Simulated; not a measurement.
# LiCl: core levels

Wanted: core-level energies of LiCl, as photoemission would probe them. The cell is a computed entry of the Materials Project. Planned: a single point, then the dielectric response, then core holes.

Program: an electronic-structure code. Level of theory: DFT, PBE, plane-wave PAW, default files, scalar-relativistic. These are calculated values, not measurements.

**Measured values to compare with.**

From a printed reference work, monograph, for a bulk crystal of LiCl: high-frequency dielectric constant 2.75.

How close the calculation comes is told below.

## (1) The starting structure

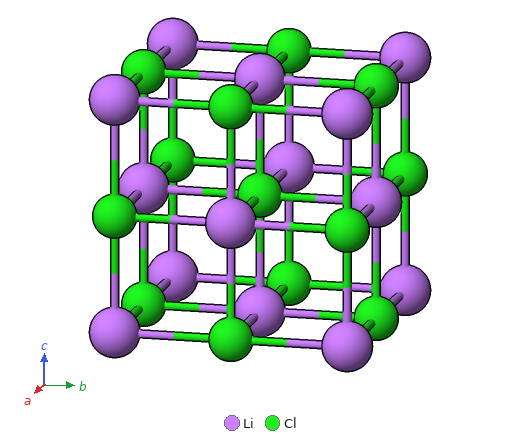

Start, viewed slightly off an axis; lithium purple, chlorine green. Atoms on the faces are drawn again on the opposite ones. The cell drawn here is the conventional one.

Structure file:

```cif
data_structure
_symmetry_space_group_name_H-M 'P 1'
_symmetry_Int_Tables_number 1
_cell_length_a 3.5951
_cell_length_b 3.5951
_cell_length_c 3.5951
_cell_angle_alpha 60.000
_cell_angle_beta 60.000
_cell_angle_gamma 60.000
_cell_volume 32.86
loop_
_atom_site_label
_atom_site_type_symbol
_atom_site_fract_x
_atom_site_fract_y
_atom_site_fract_z
_atom_site_occupancy
Li1 Li 0.00000 0.00000 0.00000 1
Cl1 Cl 0.50000 0.50000 0.50000 1
```

## (2) First run, atoms as given

Input file input.yaml:

```yaml
crystal:
  lattice:
    - [0.0, 2.542122339, 2.542122339]
    - [2.542122339, 0.0, 2.542122339]
    - [2.542122339, 2.542122339, 0.0]
  atoms:
    - { symbol: Li, position: [0.0, 0.0, 0.0] }
    - { symbol: Cl, position: [0.5, 0.5, 0.5] }
kpoints:
  mp_grid: { grid: [6, 6, 6] }
scf:
  occupations: { method: fermi_dirac, width: 0.02 }
hamiltonian:
  xc: pbe
  pseudopotentials: { kind: paw }
output:
  forces: true
  stress: true
  populations: true
  efg:
    quadrupole_moments_barn: { Li: -0.0401, Cl: -0.08112 }
    contact_densities: true
```

Command:

```console
dft run input.yaml --threads 1 --pin off --max-ram 2560MiB --backend cpu --events-out ev --progress --plain --runs-dir out
```

Standard output, shortened:

```text
Warning: RAYON_NUM_THREADS=1 ignored (pool sized by the plan → 1); use --threads N
[...]
Pseudopotentials: kind: paw
Pseudopotential: Li, paw, valence charge 3, recommended cutoff 420 eV (normal), Li.paw
Pseudopotential: Cl, paw, valence charge 7, recommended cutoff 420 eV (normal), Cl.paw
Functional definition: PBE
[...]
Crystal: 2 atoms, lattice volume = 32.856 Å³
Basis set: ecut = 420 eV, 645 PW (Γ), exchange–correlation on 50×50×50 points (8 copies of the dense FFT grid, shifted against one another)
Bands: 9, of which v1, the nominal top of the filled ones, is band 5 counted from 1 (4 counted from 0)
Symmetry: 48 space group operations
Space group: Fm-3m (ITA 225), of the structure as read, at distance tolerance 3.2e-5 Å
k-points: 16 of 216
[...]
SCF iter   1: F=—  HF=-1287.828598 eV  |F-HF|=—  |Δ(HF+E_count)|=         —  Δρ=2.20e-4  dr2=1.31e-5  ethr=1.77e-3  ⟨swp⟩=7.1  Hψ=1034  notcnv=0
[...]
SCF iter   6: F=-1287.828482 eV  HF=-1287.828482 eV  |F-HF|=1.27e-11  |Δ(HF+E_count)|=  8.66e-11  Δρ=2.32e-7  dr2=2.34e-11  ethr=9.38e-12  ⟨swp⟩=1.2  Hψ=406  notcnv=0
[...]
SCF converged after 6 iterations
Free energy (F): -1287.828482 eV
[...]
E sigma→0 (E₀):  -1287.828482 eV
Fermi energy:    5.194503 eV
[...]
--- Forces (eV/Å), atoms counted from 1 ---
  atom   1  Li    -0.00000000     0.00000000    -0.00000000
  atom   2  Cl     0.00000000    -0.00000000     0.00000000
[...]
--- Stress (GPa, compression-positive) ---
        1.345132      -0.000000      -0.000000
        0.000000       1.345132      -0.000000
        0.000000       0.000000       1.345132
  P = ⅓ Tr σ = 1.3451 GPa (13.451 kbar)
--- PAW observables at the nuclei: V_zz in 10²¹ V/m², potentials from the cell's mean, atoms counted from 1 ---
  atom   1  Li V_zz =    +0.000000   η = 0.0000   by run symmetry: forbidden   C_q = -0.0000 MHz
            electrostatic potential = -165.552227 V   contact ρ = 94.309647 e/Å³
  atom   2  Cl V_zz =    -0.000000   η = 0.0000   by run symmetry: forbidden   C_q = +0.0000 MHz
            electrostatic potential = -1773.290160 V   contact ρ = 24093.026563 e/Å³
--- Band table (eV; the first three rows and the last of 16) ---
  k-point 0: bands = ["-41.5214", "-11.5542", "1.9384", "1.9384", "1.9384", "8.4221", "13.7458", "13.7458", "13.7458"]
[...]
--- Löwdin populations: 2 sites ---
  site symbol       q [e]
     0     Li      2.3170
     1     Cl      7.6221
  spilling = 0.006095 (of n_electrons = 10.000000)
```

Wall time 2 s (1 thread of an x86-64 CPU, shared host); peak memory 0.39 GiB.

State: gap on the mesh 6.48 eV, largest force 0.000 eV/Å, pressure 1.3 GPa.

Site by site (atoms counted from 1):

```tsv
site	atoms	first shell	V_zz (10²¹ V/m²)	η	C_Q (MHz)
Li	1	6 Cl at 2.54 Å	0.00	–	0 (⁷Li)
Cl	2	6 Li at 2.54 Å	0.00	–	0 (³⁵Cl)
```

Conventions: |V_zz| ≥ |V_yy| ≥ |V_xx|, η = (V_xx − V_yy)/V_zz, C_Q = eQV_zz/h. Nuclear quadrupole moments: year-2017 set (Pyykkö).

## (3) Response to an electric field

Changes to input.yaml since step 2:

```diff
@@ -11,3 +11,3 @@
 scf:
-  occupations: { method: fermi_dirac, width: 0.02 }
+  occupations: { method: fixed }
 hamiltonian:
@@ -17,6 +17,3 @@
   forces: true
-  stress: true
-  populations: true
-  efg:
-    quadrupole_moments_barn: { Li: -0.0401, Cl: -0.08112 }
-    contact_densities: true
+dielectric:
+  field_mesh: kpoints
```

Command:

```console
dft run input.yaml --threads 1 --pin off --max-ram 2560MiB --backend cpu --events-out ev --progress --plain --runs-dir out
```

Standard output, shortened:

```text
Warning: RAYON_NUM_THREADS=1 ignored (pool sized by the plan → 1); use --threads N
[...]
Pseudopotentials: kind: paw
Pseudopotential: Li, paw, valence charge 3, recommended cutoff 420 eV (normal), Li.paw
Pseudopotential: Cl, paw, valence charge 7, recommended cutoff 420 eV (normal), Cl.paw
Functional definition: PBE
[...]
Crystal: 2 atoms, lattice volume = 32.856 Å³
Basis set: ecut = 420 eV, 645 PW (Γ), exchange–correlation on 50×50×50 points (8 copies of the dense FFT grid, shifted against one another)
Bands: 9, of which v1, the nominal top of the filled ones, is band 5 counted from 1 (4 counted from 0)
Symmetry: 48 space group operations
k-points: 30 of 216 (irreducible under 8 space group operations, time reversal used)
[...]
SCF iter   1: F=—  HF=-1287.828576 eV  |F-HF|=—  |Δ(HF+E_count)|=         —  Δρ=2.21e-4  dr2=1.33e-5  ethr=1.77e-3  ⟨swp⟩=5.0  Hψ=1677  notcnv=0  defer=52
[...]
--- Dielectric response (ions clamped): 1 representative field direction + reference, on 30 of 216 k-points (Σ response iterations 7) ---
  k mesh reduced under 8 symmetry operations, with k and −k counted as one. Each operation leaves every solved perturbation unchanged. A smaller set is not considered because the run solves the response to a homogeneous field
  ε∞ (high-frequency dielectric tensor):
        2.991521    -0.000000     0.000000
        0.000000     2.991521    -0.000000
       -0.000000     0.000000     2.991521
  Born effective charges Z* (e; rows j = field, columns β = displacement):
    site 0:
         1.18073    0.00000   -0.00000
        -0.00000    1.18073    0.00000
         0.00000    0.00000    1.18073
    site 1:
        -1.18073   -0.00000    0.00000
         0.00000   -1.18073   -0.00000
         0.00000   -0.00000   -1.18073
  Z* charge neutrality: 7.893e-6 e pre-enforcement
  k-mesh period / interband length: 21.6 Å / 1.23 Å = 17.49 at k = (0.0000, 0.0000, -0.5000), direct gap 7.038 eV — 14 or more, which is no proof of convergence
```

Run time: 3.2 s. Hardware: 1 thread of an x86-64 CPU, shared host; peak memory 0.39 GiB.

Principal values of ε∞: 2.99, 2.99, 2.99; mean 2.99.

| element | atoms | principal values of Z* (e) | mean |
| --- | --- | --- | --- |
| Li | 1 | +1.18, +1.18, +1.18 | +1.18 |
| Cl | 2 | -1.18, -1.18, -1.18 | -1.18 |

## (4) Core holes

Input file input.yaml:

```yaml
crystal:
  lattice:
    - [0.0, 5.084244678, 5.084244678]
    - [5.084244678, 0.0, 5.084244678]
    - [5.084244678, 5.084244678, 0.0]
  atoms:
    - { symbol: Li, position: [0.0, 0.0, 0.0] }
    - { symbol: Li, position: [0.0, 0.0, 0.5] }
    - { symbol: Li, position: [0.0, 0.5, 0.0] }
    - { symbol: Li, position: [0.0, 0.5, 0.5] }
    - { symbol: Li, position: [0.5, 0.0, 0.0] }
    - { symbol: Li, position: [0.5, 0.0, 0.5] }
    - { symbol: Li, position: [0.5, 0.5, 0.0] }
    - { symbol: Li, position: [0.5, 0.5, 0.5] }
    - { symbol: Cl, position: [0.25, 0.25, 0.25] }
    - { symbol: Cl, position: [0.25, 0.25, 0.75] }
    - { symbol: Cl, position: [0.25, 0.75, 0.25] }
    - { symbol: Cl, position: [0.25, 0.75, 0.75] }
    - { symbol: Cl, position: [0.75, 0.25, 0.25] }
    - { symbol: Cl, position: [0.75, 0.25, 0.75] }
    - { symbol: Cl, position: [0.75, 0.75, 0.25] }
    - { symbol: Cl, position: [0.75, 0.75, 0.75] }
kpoints:
  mp_grid: { grid: [3, 3, 3] }
scf:
  occupations: { method: fixed }
hamiltonian:
  xc: pbe
  pseudopotentials: { kind: paw }
output:
  forces: true
  efg:
    quadrupole_moments_barn: { Li: -0.0401, Cl: -0.08112 }
    contact_densities: true
  core_levels:
    shells: { Cl: "2p" }
    counted_from: valence_top
    eps_inf: [2.992, 2.992, 2.992]
```

Command:

```console
dft run input.yaml --threads 1 --pin off --max-ram 2560MiB --backend cpu --events-out ev --progress --plain --runs-dir out
```

Standard output, shortened:

```text
Warning: RAYON_NUM_THREADS=1 ignored (pool sized by the plan → 1); use --threads N
[...]
Pseudopotentials: kind: paw
Pseudopotential: Li, paw, valence charge 3, recommended cutoff 420 eV (normal), Li.paw
Pseudopotential: Cl, paw, valence charge 7, recommended cutoff 420 eV (normal), Cl.paw
Functional definition: PBE
[...]
Crystal: 16 atoms, lattice volume = 262.851 Å³
Basis set: ecut = 420 eV, 5065 PW (Γ), exchange–correlation on 100×100×100 points (8 copies of the dense FFT grid, shifted against one another)
Bands: 56, of which v1, the nominal top of the filled ones, is band 40 counted from 1 (39 counted from 0)
Symmetry: 384 space group operations
Space group: Fm-3m (ITA 225), of the structure as read, at distance tolerance 6.4e-5 Å
k-points: 4 of 27
[...]
SCF iter   1: F=—  HF=-10302.631739 eV  |F-HF|=—  |Δ(HF+E_count)|=         —  Δρ=2.82e-4  dr2=1.44e-4  ethr=1.77e-3  ⟨swp⟩=4.5  Hψ=766  notcnv=0  defer=53
[...]
            electrostatic potential = -1773.290293 V   contact ρ = 24093.026689 e/Å³
[...]
            electrostatic potential = -1773.290293 V   contact ρ = 24093.026689 e/Å³
--- Band table (eV) ---
[...]
--- Core levels from the valence top (as output.core_levels.counted_from types it; a hole's nearest image at 7.2 Å) ---
  the holes have spin, beside a run without
  atom         alike  shell      binding/eV   shift/eV difference/eV images/eV   SCF
  Cl 8             8     2p         196.955     +0.000       193.865    +1.085     9
  the dataset of Cl with a 2p hole: scattering error 0.000 eV (0.001 eV in the local channel); free atom: scalar-relativistic, large and small components
  the two lines of Cl's 2p: 2p1/2 +1.086 eV and 2p3/2 -0.543 eV off its levels, 1 : 2 in strength
  Cl 8 2p: small_cell
  the highest filled level without a hole stands at 1.9384 eV, at the point (0.0000, 0.0000, 0.0000)
  Cl 8 2p: the alignment adds +0.0673 eV (standard deviation 0.1217 over 9 far atoms)
  a level is its difference with the images' term at an eps_inf of 2.992, the alignment and the highest filled level
```

Wall time 21 s (1 thread of an x86-64 CPU, shared host); peak memory 0.71 GiB.

The levels, counted from the valence-band top:

| atom | shell | alike | binding, weighted centre (eV) | shift (eV) | image term (eV) | lines (eV) |
| --- | --- | --- | --- | --- | --- | --- |
| Cl 9 | 2p | 8 | 196.96 | +0.00 | 1.09 | 2p1/2 198.04, 2p3/2 196.41 |

Atoms are counted from 1 here and from 0 in the log's table.

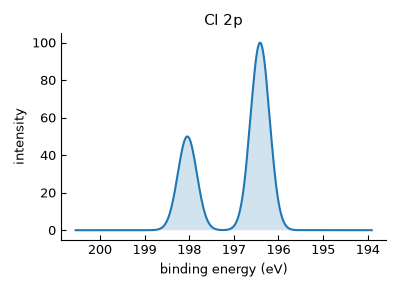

Simulated photoemission lines, Gaussians 0.5 eV wide, areas by the number of atoms.

## (5) Summary of results

| quantity | value |
| --- | --- |
| ε∞, principal values | 2.99, 2.99, 2.99 |
| Cl 2p binding energy (weighted centre of the two lines) | 196.96 eV; offsets 2p1/2 +1.09 eV, 2p3/2 -0.54 eV |
| state (step 2) | gap on the mesh 6.48 eV, largest force 0.000 eV/Å, pressure 1.3 GPa |
| V_zz by site, step 2 (10²¹ V/m²) | all zero by symmetry |
| contact density, step 2 (a₀⁻³) | Li 14.0, Cl 3570.2 |

In words: The electronic dielectric constant averages 3.0. The levels are counted from the valence top. Absolute values at this level can be off by an eV or more. Multiplets and satellites aren't calculated. A hole's nearest image is 7.2 Å away in this 16-atom cell. The program doubts some values: the cell is too small to check the potential alignment (Cl). All gradients vanish by symmetry in step 2. Against the measured ε∞ of LiCl, 2.75 (a printed reference work, monograph), the calculated 2.99 is off by +8.8 %.
